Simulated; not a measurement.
# FeAs2: the cell at several levels of theory, part 3 of 3

Plane waves.

## (4) Relaxation with PBEsol

Start: the result of step 2.

Contents of input.yaml:

```yaml
crystal:
  lattice:
    - [5.3040388008, 0.0, 0.0]
    - [0.0, 5.9892547901, 0.0]
    - [0.0, 0.0, 2.8857381216]
  atoms:
    - { symbol: Fe, position: [0.0, 0.0, 0.0] }
    - { symbol: Fe, position: [0.5, 0.5, 0.5] }
    - { symbol: As, position: [0.1789884145, 0.361018873, 0.0] }
    - { symbol: As, position: [0.8210115855, 0.638981127, 0.0] }
    - { symbol: As, position: [0.6789884145, 0.138981127, 0.5] }
    - { symbol: As, position: [0.3210115855, 0.861018873, 0.5] }
kpoints:
  mp_grid: { grid: [4, 4, 8] }
hamiltonian:
  xc: pbesol
scf:
  occupations: { method: fermi_dirac, width: 0.02 }
relax:
  f_tol: 0.005
  cell: {}
```

The run is started by

```console
dft run input.yaml --threads 4 --pin off --max-ram 9216MiB --backend cpu --events-out ev --progress --plain --runs-dir out
```

Output:

```text
Warning: RAYON_NUM_THREADS=4 ignored (pool sized by the plan → 4); use --threads N
Engine: dft, aarch64-unknown-linux-gnu
Pseudopotentials: kind: paw
Pseudopotential: Fe, paw, valence charge 16, recommended cutoff 420 eV (normal), Fe.paw
Pseudopotential: As, paw, valence charge 15, recommended cutoff 420 eV (normal), As.paw
Functional definition: PBEsol
  exchange = pbesol_x
  correlation = pbesol_c
Crystal: 6 atoms, lattice volume = 91.672 Å³
Basis set: ecut = 420 eV, 1781 PW (Γ), exchange–correlation on 72×90×40 points (8 copies of the dense FFT grid, shifted against one another)
Bands: 56, of which v1, the nominal top of the filled ones, is band 46 counted from 1 (45 counted from 0)
Symmetry: 8 space group operations
Space group: Pnnm (ITA 58), of the structure as read, at distance tolerance 4.5e-5 Å
k-points: 45 of 128
Non-local potential: Fe, projectors of the file, l = 0: 3, l = 1: 2, l = 2: 3, l = 3: 1
Non-local potential: As, projectors of the file, l = 0: 2, l = 1: 2, l = 2: 3, l = 3: 1
PAW form: soft (Blöchl's): semilocal exchange-correlation on the pseudo side does not see the compensation charge
PAW frozen core: Fe, regenerated for the run's functional, and the local potential with it (the file was generated under x = pbe(κ = 0.804, μ = 0.2195149727645171), c = pbe(β = 0.06672455060314922))
PAW frozen core: As, regenerated for the run's functional, and the local potential with it (the file was generated under x = pbe(κ = 0.804, μ = 0.2195149727645171), c = pbe(β = 0.06672455060314922))
PAW one-centre angular grid: Fe, 590 points (default); XC on 64 Gauss nodes
PAW one-centre angular grid: As, 590 points (default); XC on 64 Gauss nodes
Initial density: superposition of atomic densities (neutral atoms: chi_scale 0, normalization atom), corrected by the library's trained network
Initial wavefunctions: pseudopotential atomic-orbital guess
Functional: x = pbesol(κ = 0.804, μ = 0.12345679012345678), c = pbesol(β = 0.046)
SCF iter   1: F=—  HF=-28151.844148 eV  |F-HF|=—  |Δ(HF+E_count)|=         —  Δρ=1.29e-2  dr2=1.18e-1  ethr=1.77e-3  ⟨swp⟩=6.1  Hψ=8561  notcnv=0  defer=1
preconditioner: auto → Resta (q_TF=auto, 2.730 Å⁻¹)  ε∞=9.4  [insulator: Δε(μ)=0.306 eV  Ē_g=8.007 eV  σ=0.020 eV  W_gap=1.00  n_scr=38 (ndim 8)  ℏωp=23.3 eV  f_vac=0.000  D(μ)=0.00/eV (n_scr^D=0)  ε∞_Penn≈9.4]
SCF iter   2: F=—  HF=-28151.833993 eV  |F-HF|=—  |Δ(HF+E_count)|=   1.02e-2  Δρ=4.72e-3  dr2=1.74e-2  ethr=1.28e-4  ⟨swp⟩=2.0  Hψ=3273  notcnv=0  defer=103
SCF iter   3: F=—  HF=-28151.832587 eV  |F-HF|=—  |Δ(HF+E_count)|=   1.41e-3  Δρ=6.64e-4  dr2=4.08e-4  ethr=1.89e-5  ⟨swp⟩=2.0  Hψ=2899  notcnv=0  defer=105
SCF iter   4: F=—  HF=-28151.832543 eV  |F-HF|=—  |Δ(HF+E_count)|=   4.35e-5  Δρ=1.68e-4  dr2=2.24e-5  ethr=4.43e-7  ⟨swp⟩=2.3  Hψ=4089  notcnv=0  defer=105
SCF iter   5: F=—  HF=-28151.832561 eV  |F-HF|=—  |Δ(HF+E_count)|=   1.72e-5  Δρ=8.17e-5  dr2=4.07e-6  ethr=2.43e-8  ⟨swp⟩=2.0  Hψ=4148  notcnv=0  defer=105
SCF iter   6: F=—  HF=-28151.832560 eV  |F-HF|=—  |Δ(HF+E_count)|=   7.42e-8  Δρ=2.22e-5  dr2=2.66e-7  ethr=4.43e-9  ⟨swp⟩=2.2  Hψ=4255  notcnv=0  defer=105
SCF iter   7: F=-28151.832560 eV  HF=-28151.832560 eV  |F-HF|=2.30e-8  |Δ(HF+E_count)|=   4.92e-8  Δρ=8.94e-6  dr2=4.46e-8  ethr=1.09e-10  ⟨swp⟩=4.2  Hψ=8923  notcnv=0
SCF 1 converged in 7 iterations: F = -28151.832560 eV  dr2 = 4.46e-8
relax step   1: F+E_penalty+E_count = -28151.83256036 eV  Δ(F+E_penalty+E_count) = +0.000e0 eV  max|allowed force component| = 8.409e-2 eV/Å  Δτ_max = 0.0000 Å  P = -6.017 GPa  Ω = 91.672 Å³  (7 SCF iters, dr2 threshold 1.00e-7 eV, accepted)
Crystal: 6 atoms, lattice volume = 87.989 Å³
Basis set: ecut = 420 eV, 1703 PW (Γ), exchange–correlation on 72×90×40 points (8 copies of the dense FFT grid, shifted against one another)
Initial density: handed on by an earlier stage of this run
Initial wavefunctions: those handed on with the density
iter 1 solved again at ethr=1.00e-4 eV; its pass at ethr=3.10e-3 eV (dr2=9.23e-2 eV) is discarded
SCF iter   1: F=—  HF=-28151.913077 eV  |F-HF|=—  |Δ(HF+E_count)|=         —  Δρ=7.47e-3  dr2=9.08e-2  ethr=1.00e-4  ⟨swp⟩=2.0  Hψ=10607  notcnv=0
preconditioner: auto → Resta (q_TF=auto, 2.749 Å⁻¹)  ε∞=9.2  [insulator: Δε(μ)=0.248 eV  Ē_g=8.274 eV  σ=0.020 eV  W_gap=1.00  n_scr=38 (ndim 8)  ℏωp=23.8 eV  f_vac=0.000  D(μ)=0.01/eV (n_scr^D=0)  ε∞_Penn≈9.2]
SCF iter   2: F=—  HF=-28151.905380 eV  |F-HF|=—  |Δ(HF+E_count)|=   7.70e-3  Δρ=4.11e-3  dr2=3.22e-2  ethr=9.87e-5  ⟨swp⟩=2.0  Hψ=2968  notcnv=0
SCF iter   3: F=—  HF=-28151.900218 eV  |F-HF|=—  |Δ(HF+E_count)|=   5.16e-3  Δρ=5.04e-4  dr2=3.74e-4  ethr=3.49e-5  ⟨swp⟩=2.4  Hψ=3176  notcnv=0
SCF iter   4: F=—  HF=-28151.900232 eV  |F-HF|=—  |Δ(HF+E_count)|=   1.41e-5  Δρ=2.66e-4  dr2=5.77e-5  ethr=4.07e-7  ⟨swp⟩=2.0  Hψ=3204  notcnv=0
SCF iter   5: F=—  HF=-28151.900229 eV  |F-HF|=—  |Δ(HF+E_count)|=   2.80e-6  Δρ=6.04e-5  dr2=2.77e-6  ethr=6.27e-8  ⟨swp⟩=2.0  Hψ=3642  notcnv=0
SCF iter   6: F=—  HF=-28151.900225 eV  |F-HF|=—  |Δ(HF+E_count)|=   4.31e-6  Δρ=2.73e-5  dr2=7.33e-7  ethr=6.52e-10  ⟨swp⟩=5.0  Hψ=9895  notcnv=0
SCF iter   7: F=-28151.900225 eV  HF=-28151.900225 eV  |F-HF|=2.42e-8  |Δ(HF+E_count)|=   2.31e-8  Δρ=8.10e-6  dr2=5.58e-8  ethr=6.52e-10  ⟨swp⟩=4.0  Hψ=7797  notcnv=0
SCF 2 converged in 7 iterations: F = -28151.900225 eV  dr2 = 5.58e-8
relax step   2: F+E_penalty+E_count = -28151.90022513 eV  Δ(F+E_penalty+E_count) = -6.766e-2 eV  max|allowed force component| = 1.186e-1 eV/Å  Δτ_max = 0.0091 Å  P = -0.318 GPa  Ω = 87.989 Å³  energy of the carried Pulay correction = +1.108e-3 eV  (7 SCF iters, dr2 threshold 6.00e-7 eV, accepted)
Crystal: 6 atoms, lattice volume = 87.914 Å³
iter 1 solved again at ethr=3.70e-6 eV; its pass at ethr=3.10e-3 eV (dr2=3.41e-3 eV) is discarded
SCF iter   1: F=—  HF=-28151.905450 eV  |F-HF|=—  |Δ(HF+E_count)|=         —  Δρ=2.67e-3  dr2=3.25e-3  ethr=3.70e-6  ⟨swp⟩=2.3  Hψ=11974  notcnv=0
preconditioner: auto → Resta (q_TF=auto, 2.749 Å⁻¹)  ε∞=9.2  [insulator: Δε(μ)=0.258 eV  Ē_g=8.276 eV  σ=0.020 eV  W_gap=1.00  n_scr=38 (ndim 8)  ℏωp=23.8 eV  f_vac=0.000  D(μ)=0.01/eV (n_scr^D=0)  ε∞_Penn≈9.2]
SCF iter   2: F=—  HF=-28151.904622 eV  |F-HF|=—  |Δ(HF+E_count)|=   8.28e-4  Δρ=1.18e-3  dr2=8.25e-4  ethr=3.54e-6  ⟨swp⟩=1.4  Hψ=2547  notcnv=0
SCF iter   3: F=—  HF=-28151.904344 eV  |F-HF|=—  |Δ(HF+E_count)|=   2.78e-4  Δρ=1.98e-4  dr2=3.36e-5  ethr=8.97e-7  ⟨swp⟩=2.1  Hψ=3209  notcnv=0
SCF iter   4: F=—  HF=-28151.904358 eV  |F-HF|=—  |Δ(HF+E_count)|=   1.42e-5  Δρ=6.74e-5  dr2=2.06e-6  ethr=3.66e-8  ⟨swp⟩=2.1  Hψ=3913  notcnv=0
iter 5 did not close the SCF: its close was put off for the readings that it lacked (scf_convergence_deferred on its scf_iter line)
SCF iter   5: F=-28151.904358 eV  HF=-28151.904358 eV  |F-HF|=6.18e-8  |Δ(HF+E_count)|=   4.43e-7  Δρ=1.91e-5  dr2=1.51e-7  ethr=2.24e-9  ⟨swp⟩=2.0  Hψ=3400  notcnv=0
SCF iter   6: F=-28151.904358 eV  HF=-28151.904358 eV  |F-HF|=1.60e-8  |Δ(HF+E_count)|=   3.52e-8  Δρ=6.18e-6  dr2=2.70e-8  ethr=1.64e-10  ⟨swp⟩=2.2  Hψ=8059  notcnv=0
SCF 3 converged in 6 iterations: F = -28151.904358 eV  dr2 = 2.70e-8
relax step   3: F+E_penalty+E_count = -28151.90435778 eV  Δ(F+E_penalty+E_count) = -4.133e-3 eV  max|allowed force component| = 4.044e-2 eV/Å  Δτ_max = 0.0121 Å  P = +0.145 GPa  Ω = 87.914 Å³  energy of the carried Pulay correction = +1.131e-3 eV  (6 SCF iters, dr2 threshold 6.00e-7 eV, accepted)
Crystal: 6 atoms, lattice volume = 87.985 Å³
iter 1 solved again at ethr=3.05e-7 eV; its pass at ethr=3.10e-3 eV (dr2=2.81e-4 eV) is discarded
SCF iter   1: F=—  HF=-28151.906171 eV  |F-HF|=—  |Δ(HF+E_count)|=         —  Δρ=8.46e-4  dr2=3.64e-4  ethr=3.05e-7  ⟨swp⟩=2.2  Hψ=10528  notcnv=0
preconditioner: auto → Resta (q_TF=auto, 2.749 Å⁻¹)  ε∞=9.3  [insulator: Δε(μ)=0.258 eV  Ē_g=8.269 eV  σ=0.020 eV  W_gap=1.00  n_scr=38 (ndim 8)  ℏωp=23.8 eV  f_vac=0.000  D(μ)=0.01/eV (n_scr^D=0)  ε∞_Penn≈9.3]
SCF iter   2: F=—  HF=-28151.906092 eV  |F-HF|=—  |Δ(HF+E_count)|=   7.96e-5  Δρ=3.77e-4  dr2=1.07e-4  ethr=3.05e-7  ⟨swp⟩=1.1  Hψ=2530  notcnv=0
SCF iter   3: F=—  HF=-28151.906052 eV  |F-HF|=—  |Δ(HF+E_count)|=   3.97e-5  Δρ=8.76e-5  dr2=7.66e-6  ethr=1.16e-7  ⟨swp⟩=2.0  Hψ=3114  notcnv=0
iter 4 did not close the SCF: its close was put off for the readings that it lacked (scf_convergence_deferred on its scf_iter line)
SCF iter   4: F=-28151.906049 eV  HF=-28151.906049 eV  |F-HF|=1.29e-7  |Δ(HF+E_count)|=   2.60e-6  Δρ=2.57e-5  dr2=3.63e-7  ethr=8.32e-9  ⟨swp⟩=2.0  Hψ=3235  notcnv=0
iter 5 did not close the SCF: its close was put off for the readings that it lacked (scf_convergence_deferred on its scf_iter line)
SCF iter   5: F=-28151.906049 eV  HF=-28151.906049 eV  |F-HF|=6.04e-9  |Δ(HF+E_count)|=   4.12e-8  Δρ=5.90e-6  dr2=2.16e-8  ethr=3.95e-10  ⟨swp⟩=2.3  Hψ=3866  notcnv=0
SCF iter   6: F=-28151.906049 eV  HF=-28151.906049 eV  |F-HF|=1.23e-9  |Δ(HF+E_count)|=   2.74e-9  Δρ=1.73e-6  dr2=2.15e-9  ethr=2.35e-11  ⟨swp⟩=1.8  Hψ=7646  notcnv=0
SCF 4 converged in 6 iterations: F = -28151.906049 eV  dr2 = 2.15e-9
relax step   4: F+E_penalty+E_count = -28151.90604938 eV  Δ(F+E_penalty+E_count) = -1.692e-3 eV  max|allowed force component| = 6.723e-3 eV/Å  Δτ_max = 0.0041 Å  P = -0.027 GPa  Ω = 87.985 Å³  energy of the carried Pulay correction = +1.109e-3 eV  (6 SCF iters, dr2 threshold 6.00e-7 eV, accepted)
Crystal: 6 atoms, lattice volume = 87.967 Å³
iter 1 solved again at ethr=4.60e-9 eV; its pass at ethr=3.10e-3 eV (dr2=4.23e-6 eV) is discarded
SCF iter   1: F=—  HF=-28151.906045 eV  |F-HF|=—  |Δ(HF+E_count)|=         —  Δρ=6.66e-5  dr2=4.54e-6  ethr=4.60e-9  ⟨swp⟩=2.0  Hψ=9742  notcnv=0
preconditioner: auto → Resta (q_TF=auto, 2.749 Å⁻¹)  ε∞=9.2  [insulator: Δε(μ)=0.262 eV  Ē_g=8.270 eV  σ=0.020 eV  W_gap=1.00  n_scr=38 (ndim 8)  ℏωp=23.8 eV  f_vac=0.000  D(μ)=0.01/eV (n_scr^D=0)  ε∞_Penn≈9.2]
SCF iter   2: F=—  HF=-28151.906067 eV  |F-HF|=—  |Δ(HF+E_count)|=   2.13e-5  Δρ=3.44e-5  dr2=1.44e-6  ethr=4.60e-9  ⟨swp⟩=1.0  Hψ=2520  notcnv=0
SCF iter   3: F=—  HF=-28151.906067 eV  |F-HF|=—  |Δ(HF+E_count)|=   2.07e-7  Δρ=5.45e-6  dr2=4.58e-8  ethr=1.57e-9  ⟨swp⟩=1.1  Hψ=2525  notcnv=0
iter 4 did not close the SCF: its close was put off for the readings that it lacked (scf_convergence_deferred on its scf_iter line)
SCF iter   4: F=-28151.906067 eV  HF=-28151.906067 eV  |F-HF|=1.27e-9  |Δ(HF+E_count)|=   5.14e-9  Δρ=1.70e-6  dr2=1.43e-9  ethr=4.98e-11  ⟨swp⟩=2.9  Hψ=4355  notcnv=0
iter 5 did not close the SCF: its close was put off for the readings that it lacked (scf_convergence_deferred on its scf_iter line)
SCF iter   5: F=-28151.906067 eV  HF=-28151.906067 eV  |F-HF|=2.87e-10  |Δ(HF+E_count)|=  3.67e-10  Δρ=5.66e-7  dr2=1.89e-10  ethr=1.55e-12  ⟨swp⟩=2.0  Hψ=3993  notcnv=0
SCF iter   6: F=-28151.906067 eV  HF=-28151.906067 eV  |F-HF|=7.28e-12  |Δ(HF+E_count)|=  1.20e-10  Δρ=1.57e-7  dr2=1.92e-11  ethr=1.00e-12  ⟨swp⟩=2.0  Hψ=8192  notcnv=0
SCF 5 converged in 6 iterations: F = -28151.906067 eV  dr2 = 1.92e-11
relax step   5: F+E_penalty+E_count = -28151.90606659 eV  Δ(F+E_penalty+E_count) = -1.721e-5 eV  max|allowed force component| = 2.071e-3 eV/Å  Δτ_max = 0.0004 Å  P = +0.003 GPa  Ω = 87.967 Å³  energy of the carried Pulay correction = +1.114e-3 eV  (6 SCF iters, dr2 threshold 8.68e-9 eV, accepted)
Basis set: ecut = 420 eV, 1703 PW (Γ), exchange–correlation on 72×80×40 points (8 copies of the dense FFT grid, shifted against one another)
Initial wavefunctions: pseudopotential atomic-orbital guess (no wavefunctions were taken with the density)
iter 1 solved again at ethr=5.83e-8 eV; its pass at ethr=3.10e-3 eV (dr2=5.37e-5 eV) is discarded
SCF iter   1: F=—  HF=-28151.905044 eV  |F-HF|=—  |Δ(HF+E_count)|=         —  Δρ=4.87e-5  dr2=4.86e-7  ethr=5.83e-8  ⟨swp⟩=3.0  Hψ=15807  notcnv=0
preconditioner: auto → Resta (q_TF=auto, 2.749 Å⁻¹)  ε∞=9.2  [insulator: Δε(μ)=0.263 eV  Ē_g=8.270 eV  σ=0.020 eV  W_gap=1.00  n_scr=38 (ndim 8)  ℏωp=23.8 eV  f_vac=0.000  D(μ)=0.01/eV (n_scr^D=0)  ε∞_Penn≈9.2]
SCF iter   2: F=—  HF=-28151.905050 eV  |F-HF|=—  |Δ(HF+E_count)|=   6.57e-6  Δρ=3.31e-5  dr2=3.93e-7  ethr=5.28e-10  ⟨swp⟩=2.0  Hψ=4230  notcnv=0
SCF iter   3: F=—  HF=-28151.905050 eV  |F-HF|=—  |Δ(HF+E_count)|=   2.47e-9  Δρ=9.58e-6  dr2=3.75e-8  ethr=4.27e-10  ⟨swp⟩=1.0  Hψ=2520  notcnv=0
SCF iter   4: F=—  HF=-28151.905050 eV  |F-HF|=—  |Δ(HF+E_count)|=   2.10e-8  Δρ=2.20e-6  dr2=2.59e-9  ethr=4.08e-11  ⟨swp⟩=2.1  Hψ=4127  notcnv=0
SCF iter   5: F=—  HF=-28151.905050 eV  |F-HF|=—  |Δ(HF+E_count)|=  6.98e-10  Δρ=6.43e-7  dr2=3.40e-10  ethr=2.82e-12  ⟨swp⟩=2.0  Hψ=4211  notcnv=0
SCF iter   6: F=-28151.905050 eV  HF=-28151.905050 eV  |F-HF|=7.28e-12  |Δ(HF+E_count)|=  1.53e-10  Δρ=1.45e-7  dr2=2.10e-11  ethr=1.00e-12  ⟨swp⟩=4.4  Hψ=9244  notcnv=0
SCF 6 converged in 6 iterations: F = -28151.905050 eV  dr2 = 2.10e-11
relax step   6: F+E_penalty+E_count = -28151.90505036 eV  Δ(F+E_penalty+E_count) = +1.016e-3 eV  max|allowed force component| = 1.979e-3 eV/Å  Δτ_max = 0.0000 Å  P = -0.003 GPa  Ω = 87.967 Å³  stress off target by 9.99e-3 GPa  SCF on the basis re-selected at this cell (its energy is not comparable with the rows above)  (6 SCF iters)
basis re-selected at this cell: Δ(F+E_penalty+E_count) = +1.016e-3 eV, ΔP = -0.006 GPa vs the last step (what re-selecting the basis moved, of the pressure what is left beyond the Pulay correction that the steps carried, after the strain that the cell walked since its last selection, with what the two solves' SCF thresholds leave and, on support functions, any second-order correction that the steps lacked; it is no measure of the basis error at this ecutwfc). The dense FFT grid was sized anew with the basis: this SCF ran on 36×40×20 points, the steps before it on 36×45×20, so part of this shift can come from that change (see relax.cell in the input reference). This SCF's stress stands 9.99e-3 GPa from its target on what of the cell is left free (relax.cell.stress_tol is 5.00e-2 GPa) and its largest allowed force component is 1.98e-3 eV/Å (relax.f_tol is 5.00e-3 eV/Å): within both
SCF converged after 6 iterations
Free energy (F): -28151.905050 eV
Harris-Foulkes:  -28151.905050 eV  (|F-HF|=7.28e-12)
Internal energy: -28151.905033 eV  (E = F + TS)
E sigma→0 (E₀):  -28151.905042 eV
Entropy (-TS):   -0.000017 eV (-0.003 meV/atom)
Fermi energy:    15.332916 eV
--- Per-component energies (eV) ---
  E_band       = -1147.205604
  E_kinetic    = 1133.681481
  E_local      = -10299.521911  (includes V_loc(G=0)·N_el)
  E_nonlocal   = -2239.204954
  E_hartree    = 5279.063454
  E_xc         = -556.751609
  E_vxc        = -630.330792  (∫ρ·V_xc dr)
  E_paw        = -9841.212076  (= ΣΔE_a)
  E_vpaw       = 330.041467  (= ΣTr[D̂ρ^β])
  E_aug_tail   = 0.001632  (compensation charges beyond the density's cutoff)
  E_ewald      = -11632.185168
  E_core_change = 4.224118  (= ΣΔE_core)
  E_smearing   = -0.000017  (= −TS)
  E_closure    = -0.000000  (closes the sum)
  Σ components = -28151.905050   (vs F -28151.905050, Δ=0.00e0)
--- Forces (eV/Å), atoms counted from 1 ---
  atom   1  Fe     0.00000000    -0.00000000     0.00000000
  atom   2  Fe     0.00000000     0.00000000     0.00000000
  atom   3  As     0.00196492    -0.00197873    -0.00000000
  atom   4  As    -0.00196492     0.00197873     0.00000000
  atom   5  As     0.00196492     0.00197873    -0.00000000
  atom   6  As    -0.00196492    -0.00197873     0.00000000
  max |Σ_I F_I| component: 4.34e-19 eV/Å
--- Stress (GPa, compression-positive) ---
        0.003761      -0.000000      -0.000000
       -0.000000      -0.003917      -0.000000
       -0.000000      -0.000000      -0.009986
  P = ⅓ Tr σ = -0.0034 GPa (-0.034 kbar)
--- Relaxed structure (5 steps of the walk, 5 accepted, 1 SCFs on fresh bases) ---
  F+E_penalty+E_count = -28151.90505036 eV   max|allowed force component| = 1.979e-3 eV/Å   (the final SCF, on the basis selected at the relaxed cell)
  cell:  # Å, volume = 87.9672 Å³
    - [5.243915066825198, -5.097425613261732e-34, 8.005763143100886e-18]
    - [7.03504968567677e-34, 5.906757214136699, 2.877974871413224e-34]
    - [4.355649866487015e-18, 1.3866636318715257e-34, 2.8399848859707006]
  atoms:
    - { symbol: Fe, position: [-7.154373763493055e-20, -2.7634423713173606e-36, -5.5616329434385225e-36] }
    - { symbol: Fe, position: [0.5, 0.49999999999999994, 0.49999999999999994] }
    - { symbol: As, position: [0.17920801822824595, 0.36039304635577746, -2.240627793543252e-20] }
    - { symbol: As, position: [0.8207919817717542, 0.6396069536442224, 2.2406277935432424e-20] }
    - { symbol: As, position: [0.6792080182282461, 0.1396069536442225, 0.49999999999999994] }
    - { symbol: As, position: [0.32079198177175405, 0.8603930463557774, 0.49999999999999994] }
```

It took 34 s on 4 threads of Arm Neoverse N1, shared host; peak memory 0.56 GiB.

Step by step:

| step | energy change (meV/atom) | largest force (eV/Å) | pressure (GPa) | volume (Å³/atom) |
| --- | --- | --- | --- | --- |
| 1 | 0.0 | 0.0841 | -6.02 | 15.279 |
| 2 | -11.3 | 0.1186 | -0.32 | 14.665 |
| 3 | -12.0 | 0.0404 | 0.15 | 14.652 |
| 4 | -12.2 | 0.0067 | -0.03 | 14.664 |
| 5 | -12.3 | 0.0021 | 0.00 | 14.661 |
| 6 | -12.1 | 0.0020 | 0.00 | 14.661 |

Step 6 solves the same cell on a plane-wave basis chosen anew, so the energy can jump there without a move.

The table lists every geometry solved, with passes on a fresh basis, whose energies don't compare exactly with the rows above.

|  | before | after | change |
| --- | --- | --- | --- |
| a (Å) | 5.304 | 5.244 | -1.13 % |
| b (Å) | 5.989 | 5.907 | -1.38 % |
| c (Å) | 2.886 | 2.840 | -1.59 % |
| volume (Å³/atom) | 15.279 | 14.661 | -4.04 % |
| shortest distance (Å) | 2.361 | 2.327 | -1.46 % |
| space group | Pnnm | Pnnm | same |

## (5) The cells side by side

The summary covers parts 1 to 3.

| level | a (Å) | b (Å) | c (Å) | volume (Å³/atom) | space group | SCF geometries |
| --- | --- | --- | --- | --- | --- | --- |
| PBE | 5.304 | 5.989 | 2.886 | 15.279 | Pnnm | 5 |
| r2SCAN | 5.250 | 5.967 | 2.872 | 14.996 | Pnnm | 6 |
| PBEsol | 5.244 | 5.907 | 2.840 | 14.661 | Pnnm | 6 |

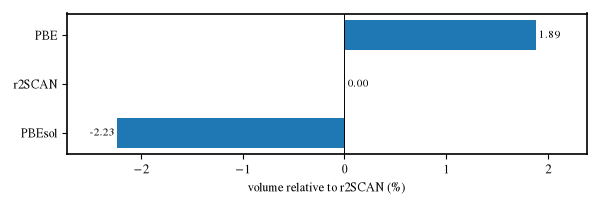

Relaxed volume of each level against r2SCAN.

What this shows: The first relaxation changed the volume by +0.2 % from the start. The volume runs from PBEsol (least) to PBE (most), a spread of 4.2 %, or 1.4 % in length if all axes shared it alike. A measured c is 2.882 Å (a printed reference work, data compilation); the misses are PBE +0.1 %, r2SCAN -0.3 %, PBEsol -1.5 %. The calculation is for a static lattice, without the thermal expansion and zero-point motion that a deposited cell holds.
